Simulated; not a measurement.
**NClO₂: ionisation energy by level of theory**

How much energy removes an electron from NClO₂ at fixed geometry? The cation is run at each level and the neutral's energy taken from earlier runs.

Program: an electronic-structure code, Gaussian basis. Level of theory: unrestricted cation, the program's frozen cores in correlated methods. These are calculated values, not measurements.

The runs, in order: UKS PBE-D4/def2-TZVPP; UKS r2SCAN-D4/def2-TZVPP; UKS PBE0-D4/def2-TZVPP; UKS B3LYP-D4/def2-TZVPP; UKS wB97X-V/def2-TZVPP; UKS wB97M-V/def2-TZVPP; UKS B2PLYP/def2-TZVPP; UHF-CCSD(T)/def2-TZVPP; UHF-CCSD(T)/def2-QZVPP; extrapolation to the limit; then −ε(HOMO) from the neutral's earlier runs with LDA (SPW92), PBE-D4, revPBE-D4, BLYP-D4, r2SCAN-D4, B97M-V, PBE0-D4, B3LYP-D4, r2SCANh-D4, r2SCAN0-D4, HSE06-D4, BHLYP-D4, CAM-B3LYP-D4, LC-ωPBE, ωB97X-V, ωB97M-V.

**Experimental background.**

The species is the free planar molecule with chlorine bound to nitrogen, not its isomer chlorine nitrite, ClONO. All values below are compiled in reference works.

The standard gas-phase enthalpy of formation from the elements is given as 12.6 kJ/mol [1], and evaluated data give 12.5 kJ/mol at 298 K [2]. At 0 K the listed values are 18.0 kJ/mol [2] and 4.20 ± 0.4 kcal/mol [3]; the second is about 18 kJ/mol, so the two agree within the stated uncertainty. The 0 K values are the simpler target for a calculation, but they include zero-point energy, which raises the formation enthalpy by roughly 13 kJ/mol over a purely electronic reaction energy. That correction is nearly as large as the quantity itself and cannot be omitted.

The total dipole moment is 0.53 ± 0.02 D, from gas-phase measurement [4]. It is small, and tests the magnitude of the calculated moment but not its direction.

The first ionisation energy is 11.84 eV, marked as less certain [5], and serves only as a coarse check.

The compiled geometry has N–O 1.24 ± 0.01 Å, N–Cl 1.79 ± 0.02 Å and an O–N–O angle of 126 ± 2° [6]. These are old values; the usual modern ones are about 1.20 Å, 1.84 Å and 131°. The differences exceed the stated uncertainties, so the older geometry is unsuitable for judging a calculated structure.

Sources

[1] a printed reference work, on thermochemical data of elements and inorganic compounds
[2] a printed reference work, on atmospheric reaction rates and gas-phase formation enthalpies
[3] a printed reference work, on enthalpies of formation of small gas molecules
[4] a printed reference work, on gas-phase electric dipole moments of inorganic molecules
[5] a printed reference work, on gas-phase ionization energies and ion thermochemistry of chlorine compounds
[6] a printed reference work, on bond lengths and angles of inorganic molecules

This is context; the session makes no direct comparison.

## (1) The geometry

The geometry comes from an earlier relaxation with PBE0-D4 in a triple-zeta def2 set; it is a stationary point.

SMILES `O=[N+]([O-])Cl`, 4 atoms, charge 0, spin multiplicity 1.

Atoms are counted from 1 here; the program's logs count them from 0.

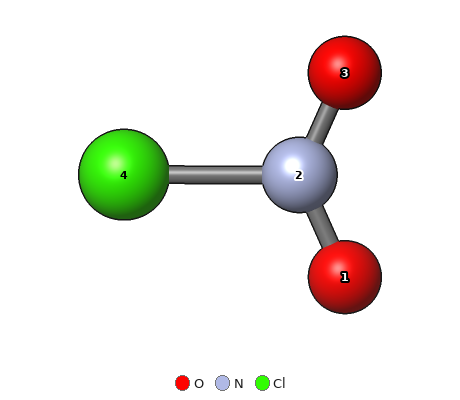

The geometry (oxygen red, nitrogen light blue, chlorine green); atoms are numbered from 1 in the order of the file.

## (2) Cation, UKS PBE-D4/def2-TZVPP

Input file in.yaml:

```yaml
crystal:
  periodic: [false, false, false]
  atoms:
    - {symbol: O, position_ang: [-0.323098, -0.902863, -0.857348]}
    - {symbol: N, position_ang: [-0.179378, 0.015987, -0.131439]}
    - {symbol: O, position_ang: [-0.804348, 1.003316, 0.031267]}
    - {symbol: Cl, position_ang: [1.306824, -0.116439, 0.957531]}
basis:
  gaussian: {orbitals: def2-TZVPP}
total_charge: 1
magnetization: {spin_polarized: true, initial_magnetization: 1}
hamiltonian: {xc: pbe, dispersion: d4}
```

Run with:

```
dft run in.yaml --threads 2 --pin off --events-out ev --progress --plain --max-ram 32768MiB --backend cpu
```

Log:

```text
Functional definition: PBE
  name "PBE"
  cite "Perdew, Burke & Ernzerhof, Phys. Rev. Lett. 77, 3865 (1996) doi:10.1103/PhysRevLett.77.3865"
  parent pbe
  parameter kappa = 0.804
  parameter beta = 0.06672455060314922
  exchange = pbe_x(kappa = kappa, mu = beta*pi^2/3)
  correlation = pbe_c(beta = beta)
751 factors; their error is unknown
mean field evaluation 1: about -18053.7932 eV, gradient 8.4e1 eV
mean field evaluation 2: about -17425.2586 eV, gradient 3.6e2 eV
mean field evaluation 4: about -18080.8186 eV, gradient 2.6e1 eV
mean field evaluation 8: about -18084.2745 eV, gradient 8.1e-1 eV
mean field evaluation 16: about -18084.2652 eV, gradient 2.9e-4 eV
mean field evaluation 32: about -18083.3930 eV, gradient 9.9e-2 eV
mean field evaluation 64: about -18083.4566 eV, gradient 1.1e0 eV
mean field -18084.26515471 eV, -664.5844864803 hartree, gradient 4.1e-5 eV, S^2 0.753083; 8 other end points of the search recorded, 0 dependent functions left out
reference -18084.26517458 eV, -664.5844872107 hartree; 20, 19 occupied and 115, 116 virtual orbitals, 751 factors
Total energy: -18084.32460491 eV, -664.5866712349 hartree
```

Run time: 10 s. Hardware: 2 threads of AMD EPYC 7R13, shared host.

Less the neutral's -18095.8825 eV (earlier run), this gives 11.558 eV. ⟨S²⟩ = 0.753.

## (3) Cation, UKS r2SCAN-D4/def2-TZVPP

Changes to in.yaml since step 2:

```diff
@@ -11,2 +11,2 @@
 magnetization: {spin_polarized: true, initial_magnetization: 1}
-hamiltonian: {xc: pbe, dispersion: d4}
+hamiltonian: {xc: r2scan, dispersion: d4}
```

The command is unchanged.

Log, shortened:

```text
Functional definition: r2SCAN
  name "r2SCAN"
  cite "Furness, Kaplan, Ning, Perdew & Sun, J. Phys. Chem. Lett. 11, 8208 (2020) doi:10.1021/acs.jpclett.0c02405"
  cite "Furness, Kaplan, Ning, Perdew & Sun, J. Phys. Chem. Lett. 11, 9248 (2020) doi:10.1021/acs.jpclett.0c03077"
  parent r2scan
[...]
751 factors; their error is unknown
[...]
mean field -18090.79144135 eV, -664.8243230909 hartree, gradient 2.3e-5 eV, S^2 0.756785; 9 other end points of the search recorded, 0 dependent functions left out
reference -18090.79144750 eV, -664.8243233169 hartree; 20, 19 occupied and 115, 116 virtual orbitals, 751 factors
Total energy: -18090.80475629 eV, -664.8248124059 hartree
```

Wall time 22 s (2 threads of AMD EPYC 7R13, shared host); peak memory 0.35 GiB.

Less the neutral's -18102.6227 eV (earlier run), this gives 11.818 eV. ⟨S²⟩ = 0.757.

## (4) Cation, UKS PBE0-D4/def2-TZVPP

Changes to in.yaml since step 3:

```diff
@@ -11,2 +11,2 @@
 magnetization: {spin_polarized: true, initial_magnetization: 1}
-hamiltonian: {xc: r2scan, dispersion: d4}
+hamiltonian: {xc: pbe0, dispersion: d4}
```

Launched as before.

Log:

```text
Functional definition: PBE0
  name "PBE0"
  cite "Adamo & Barone, J. Chem. Phys. 110, 6158 (1999) doi:10.1063/1.478522"
  cite "Perdew, Burke & Ernzerhof, Phys. Rev. Lett. 77, 3865 (1996) doi:10.1103/PhysRevLett.77.3865"
  parent pbe
  parameter a = 0.25
  parameter kappa = 0.804
  parameter beta = 0.06672455060314922
  exchange = (1 - a)*pbe_x(kappa = kappa, mu = beta*pi^2/3) + a*exact_x
  correlation = pbe_c(beta = beta)
782 factors; their error is unknown
mean field evaluation 1: about -18069.1753 eV, gradient 5.9e1 eV
mean field evaluation 2: about -18004.5596 eV, gradient 1.3e2 eV
mean field evaluation 4: about -18082.8989 eV, gradient 1.5e1 eV
mean field evaluation 8: about -18083.7023 eV, gradient 1.9e-1 eV
mean field evaluation 16: about -18083.7634 eV, gradient 5.5e-3 eV
mean field evaluation 32: about -18083.2552 eV, gradient 7.0e0 eV
mean field -18083.76344247 eV, -664.5660488955 hartree, gradient 4.9e-6 eV, S^2 0.759729; 4 other end points of the search recorded, 0 dependent functions left out
reference -18083.76345717 eV, -664.5660494360 hartree; 20, 19 occupied and 115, 116 virtual orbitals, 782 factors
Total energy: -18083.81225724 eV, -664.5678428054 hartree
```

Run time: 8 s. Hardware: 2 threads of AMD EPYC 7R13, shared host; peak memory 0.42 GiB.

Less the neutral's -18095.9124 eV (earlier run), this gives 12.100 eV. ⟨S²⟩ = 0.760.

## (5) Cation, UKS B3LYP-D4/def2-TZVPP

Changes to in.yaml since step 4:

```diff
@@ -11,2 +11,2 @@
 magnetization: {spin_polarized: true, initial_magnetization: 1}
-hamiltonian: {xc: pbe0, dispersion: d4}
+hamiltonian: {xc: {name: B3LYP}, dispersion: d4}
```

The command is unchanged.

Log, shortened:

```text
Functional definition: B3LYP
  name "B3LYP"
  cite "Stephens, Devlin, Chabalowski & Frisch, J. Phys. Chem. 98, 11623 (1994) doi:10.1021/j100096a001"
  cite "Becke, Phys. Rev. A 38, 3098 (1988) doi:10.1103/PhysRevA.38.3098"
  cite "Lee, Yang & Parr, Phys. Rev. B 37, 785 (1988) doi:10.1103/PhysRevB.37.785"
  cite "Vosko, Wilk & Nusair, Can. J. Phys. 58, 1200 (1980) doi:10.1139/p80-159"
[...]
770 factors; their error is unknown
[...]
mean field -18094.06805042 eV, -664.9447362532 hartree, gradient 9.2e-6 eV, S^2 0.758480; 4 other end points of the search recorded, 0 dependent functions left out
reference -18094.06821784 eV, -664.9447424057 hartree; 20, 19 occupied and 115, 116 virtual orbitals, 770 factors
Total energy: -18094.16536612 eV, -664.9483125390 hartree
```

Run time: 6 s. Hardware: 2 threads of AMD EPYC 7R13, shared host; peak memory 0.31 GiB.

The neutral molecule at this level: -18106.2384 eV. Difference: 12.073 eV. ⟨S²⟩ = 0.758.

## (6) Cation, UKS wB97X-V/def2-TZVPP

Changes to in.yaml since step 5:

```diff
@@ -11,2 +11,2 @@
 magnetization: {spin_polarized: true, initial_magnetization: 1}
-hamiltonian: {xc: {name: B3LYP}, dispersion: d4}
+hamiltonian: {xc: {name: wB97X-V}}
```

The command is unchanged.

Log, shortened:

```text
Functional definition: wB97X-V
  name "wB97X-V"
  cite "Mardirossian & Head-Gordon, Phys. Chem. Chem. Phys. 16, 9904 (2014) doi:10.1039/C3CP54374A"
  cite "Becke, J. Chem. Phys. 107, 8554 (1997) doi:10.1063/1.475007"
  cite "Vydrov & Van Voorhis, J. Chem. Phys. 133, 244103 (2010) doi:10.1063/1.3521275"
[...]
      + integral(e_c_pw_opposite_spin*poly(b97_u_opposite, cos0, cos1)) + vv10(b, c)
767 factors; their error is unknown
123 factors; integrals over basis functions are off by at most 6.2e-5 eV
[...]
mean field -18089.47162547 eV, -664.7758207518 hartree, gradient 6.2e-6 eV, S^2 0.756815; 4 other end points of the search recorded, 0 dependent functions left out
reference -18089.47162446 eV, -664.7758207146 hartree; 20, 19 occupied and 115, 116 virtual orbitals, 767 factors
Total energy: -18089.47162446 eV, -664.7758207146 hartree
```

It took 27 s on 2 threads of AMD EPYC 7R13, shared host; peak memory 0.51 GiB.

Less the neutral's -18101.8325 eV (earlier run), this gives 12.361 eV. ⟨S²⟩ = 0.757.

## (7) Cation, UKS wB97M-V/def2-TZVPP

Changes to in.yaml since step 6:

```diff
@@ -11,2 +11,2 @@
 magnetization: {spin_polarized: true, initial_magnetization: 1}
-hamiltonian: {xc: {name: wB97X-V}}
+hamiltonian: {xc: {name: wB97M-V}}
```

The command is unchanged.

Log, shortened:

```text
Functional definition: wB97M-V
  name "wB97M-V"
  cite "Mardirossian & Head-Gordon, J. Chem. Phys. 144, 214110 (2016) doi:10.1063/1.4952647"
  cite "Becke, J. Chem. Phys. 107, 8554 (1997) doi:10.1063/1.475007"
  cite "Vydrov & Van Voorhis, J. Chem. Phys. 133, 244103 (2010) doi:10.1063/1.3521275"
  # Of w^i u^j: cxij and so on, Table III.
[...]
  gx(w, u) = 1 - cx + cx01*u + cx10*w
  gss(w, u) = css00 + css04*u^4 + css10*w + css20*w^2 + css43*w^4*u^3
  gos(w, u) = cos00 + cos10*w + (cos20 + cos21*u)*w^2 + (cos60 + cos61*u)*w^6
[...]
      + integral(e_c_pw_mod_opposite_spin*gos(b97_w_opposite, b97_u_opposite)) + vv10(b, c)
767 factors; their error is unknown
123 factors; integrals over basis functions are off by at most 6.2e-5 eV
[...]
mean field -18091.31662961 eV, -664.8436234035 hartree, gradient 6.1e-6 eV, S^2 0.755310; 4 other end points of the search recorded, 0 dependent functions left out
reference -18091.31665489 eV, -664.8436243324 hartree; 20, 19 occupied and 115, 116 virtual orbitals, 767 factors
Total energy: -18091.31665489 eV, -664.8436243324 hartree
```

Run time: 25 s. Hardware: 2 threads of AMD EPYC 7R13, shared host; peak memory 0.53 GiB.

Less the neutral's -18103.6440 eV (earlier run), this gives 12.327 eV. ⟨S²⟩ = 0.755.

## (8) Cation, UKS B2PLYP (frozen core)/def2-TZVPP

Changes to in.yaml since step 7:

```diff
@@ -11,2 +11,2 @@
 magnetization: {spin_polarized: true, initial_magnetization: 1}
-hamiltonian: {xc: {name: wB97M-V}}
+hamiltonian: {xc: {name: B2PLYP}}
```

Same command.

Log, shortened:

```text
Functional definition: B2PLYP
  name "B2PLYP"
  cite "Grimme, J. Chem. Phys. 124, 034108 (2006) doi:10.1063/1.2148954"
  cite "Becke, Phys. Rev. A 38, 3098 (1988) doi:10.1103/PhysRevA.38.3098"
  cite "Lee, Yang & Parr, Phys. Rev. B 37, 785 (1988) doi:10.1103/PhysRevB.37.785"
[...]
866 factors; integrals over basis functions are off by at most 6.2e-4 eV
[...]
mean field -18078.59832268 eV, -664.3762342443 hartree, gradient 2.9e-6 eV, S^2 0.829698; 15 other end points of the search recorded, 0 dependent functions left out
8 core orbitals not correlated: weight in the atoms' cores, before any rotation towards them, 1.000 or more for the frozen orbitals, at most 0.000 for the correlated occupied ones
reference -18078.59843022 eV, -664.3762381963 hartree; 12, 11 occupied and 115, 116 virtual orbitals, 866 factors
second order -28.37613300 eV of doubles, -0.00000000 eV of singles
Total energy: -18086.25998613 eV, -664.6577951828 hartree
```

It took 28 s on 2 threads of AMD EPYC 7R13, shared host; peak memory 0.44 GiB.

The neutral molecule at this level: -18098.7078 eV. Difference: 12.448 eV. ⟨S²⟩ = 0.830.

## (9) Cation, UHF-CCSD(T)/def2-TZVPP

Changes to in.yaml since step 8:

```diff
@@ -11,2 +11,3 @@
 magnetization: {spin_polarized: true, initial_magnetization: 1}
-hamiltonian: {xc: {name: B2PLYP}}
+correlation: {method: ccsd_t}
+scf: {omitted_lower_state_checks: [cluster_reference]}
```

Run with:

```
dft run in.yaml --threads 2 --pin off --events-out ev --progress --plain --max-ram 32768MiB --backend cuda --devices 0, --max-vram 18GiB
```

Log, shortened:

```text
Functional definition: HF
  name "HF"
  cite "Fock, Z. Phys. 61, 126 (1930) doi:10.1007/BF01340294"
  parent pbe
[...]
866 factors; integrals over basis functions are off by at most 6.2e-4 eV
[...]
mean field -18046.63242081 eV, -663.2015090179 hartree, gradient 1.1e-6 eV, S^2 1.063850; 16 other end points of the search recorded, 0 dependent functions left out
8 core orbitals not correlated: weight in the atoms' cores, before any rotation towards them, 1.000 or more for the frozen orbitals, at most 0.000 for the correlated occupied ones
reference -18046.63242081 eV, -663.2015090179 hartree; 12, 11 occupied and 115, 116 virtual orbitals, 866 factors
second order -20.32831081 eV of doubles, -0.00000000 eV of singles
cycle   1  -20.64071370 eV  change   -3.1e-1 eV  update   1.3e-1
[...]
cycle  13  -21.77958782 eV  change    4.7e-6 eV  update   2.1e-5
perturbative correction -1.04811391 eV, -0.0385174757 hartree
Total energy: -18069.46012254 eV, -664.0404115832 hartree
Checks for a lower state left out: cluster_reference
```

Wall time 27 s (1 × H100 (card shared with other runs) with 2 threads of AMD EPYC 7R13, shared host); peak host memory 0.8 GiB.

The neutral molecule at this level: -18082.6322 eV. Difference: 13.172 eV. ⟨S²⟩ = 1.064. T1 = 0.038 (report).

## (10) Cation, UHF-CCSD(T)/def2-QZVPP

Changes to in.yaml since step 9:

```diff
@@ -8,3 +8,3 @@
 basis:
-  gaussian: {orbitals: def2-TZVPP}
+  gaussian: {orbitals: "def2-QZVPP.json"}
 total_charge: 1
```

Launched as before.

Log, shortened:

```text
Functional definition: HF
  name "HF"
  cite "Fock, Z. Phys. 61, 126 (1930) doi:10.1007/BF01340294"
  parent pbe
[...]
1516 factors; integrals over basis functions are off by at most 6.0e-4 eV
[...]
mean field -18047.24618651 eV, -663.2240644912 hartree, gradient 2.4e-6 eV, S^2 1.065383; 16 other end points of the search recorded, 0 dependent functions left out
8 core orbitals not correlated: weight in the atoms' cores, before any rotation towards them, 1.000 or more for the frozen orbitals, at most 0.000 for the correlated occupied ones
reference -18047.24618651 eV, -663.2240644912 hartree; 12, 11 occupied and 221, 222 virtual orbitals, 1516 factors
second order -22.09410436 eV of doubles, -0.00000000 eV of singles
cycle   1  -22.19886790 eV  change   -1.0e-1 eV  update   1.3e-1
[...]
cycle  13  -23.34548068 eV  change    6.2e-6 eV  update   2.2e-5
perturbative correction -1.18220632 eV, -0.0434452809 hartree
Total energy: -18071.77387351 eV, -664.1254403631 hartree
Checks for a lower state left out: cluster_reference
```

Wall time 46 s (1 × H100 (card shared with other runs) with 2 threads of AMD EPYC 7R13, shared host); peak host memory 1.2 GiB.

The neutral molecule at this level: -18085.0810 eV. Difference: 13.307 eV. ⟨S²⟩ = 1.065. T1 = 0.038 (report).

## (11) From triple and quadruple zeta to the limit

This step is arithmetic on the last runs, with X = 3 and 4: exp(−7.88√X) for Hartree-Fock, X^−2.97 for correlation.

| level | energy at the limit (eV) |
| --- | --- |
| HF | -18047.3307 |
| MP2 | -18070.7328 |
| CCSD | -18071.8361 |
| CCSD(T) | -18073.1177 |

The neutral's limit, from its own earlier runs, is -18086.5325 eV.

## (12) The ladder

```csv
method,ionisation energy (eV)
PBE-D4,11.56
r2SCAN-D4,11.82
PBE0-D4,12.10
B3LYP-D4,12.07
ωB97X-V,12.36
ωB97M-V,12.33
B2PLYP,12.45
HF/def2-TZVPP,10.79
MP2/def2-TZVPP,14.52
CCSD/def2-TZVPP,12.92
CCSD(T)/def2-TZVPP,13.17
```

For comparison, −ε(HOMO) of the neutral from earlier runs:

| functional | −ε(HOMO) (eV) | by energy difference (eV) |
| --- | --- | --- |
| LDA (SPW92) | 7.94 |  |
| PBE-D4 | 7.76 | 11.56 |
| revPBE-D4 | 7.69 |  |
| BLYP-D4 | 7.65 |  |
| r2SCAN-D4 | 8.17 | 11.82 |
| B97M-V | 8.29 |  |
| PBE0-D4 | 9.45 | 12.10 |
| B3LYP-D4 | 9.17 | 12.07 |
| r2SCANh-D4 | 8.79 |  |
| r2SCAN0-D4 | 9.73 |  |
| HSE06-D4 | 9.04 |  |
| BHLYP-D4 | 11.06 |  |
| CAM-B3LYP-D4 | 10.94 |  |
| LC-ωPBE | 12.35 |  |
| ωB97X-V | 11.96 | 12.36 |
| ωB97M-V | 11.83 | 12.33 |

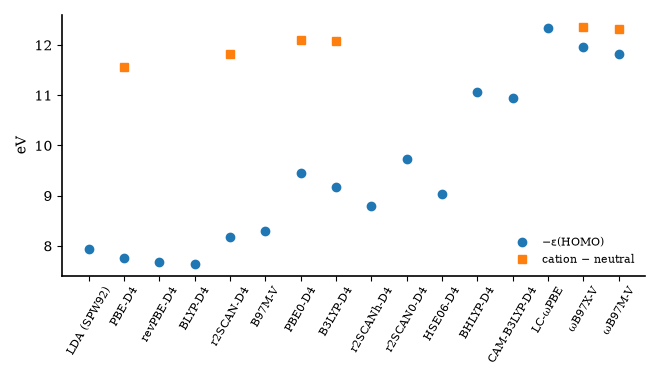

Orbital estimates and energy differences by functional.

## (13) Summary of results

```
                          quantity              value
range over the levels of the table  10.79 to 14.52 eV
                   −ε(HOMO) of PBE            7.76 eV
                  T1 of the cation              0.038
```

**Reading.** Without a sound coupled-cluster reference the levels can only be compared: they span 3.72 eV. The cation's T1 (from the report) is 0.038, near the customary mark of 0.045 for open shells, so the coupled-cluster value is less safe.
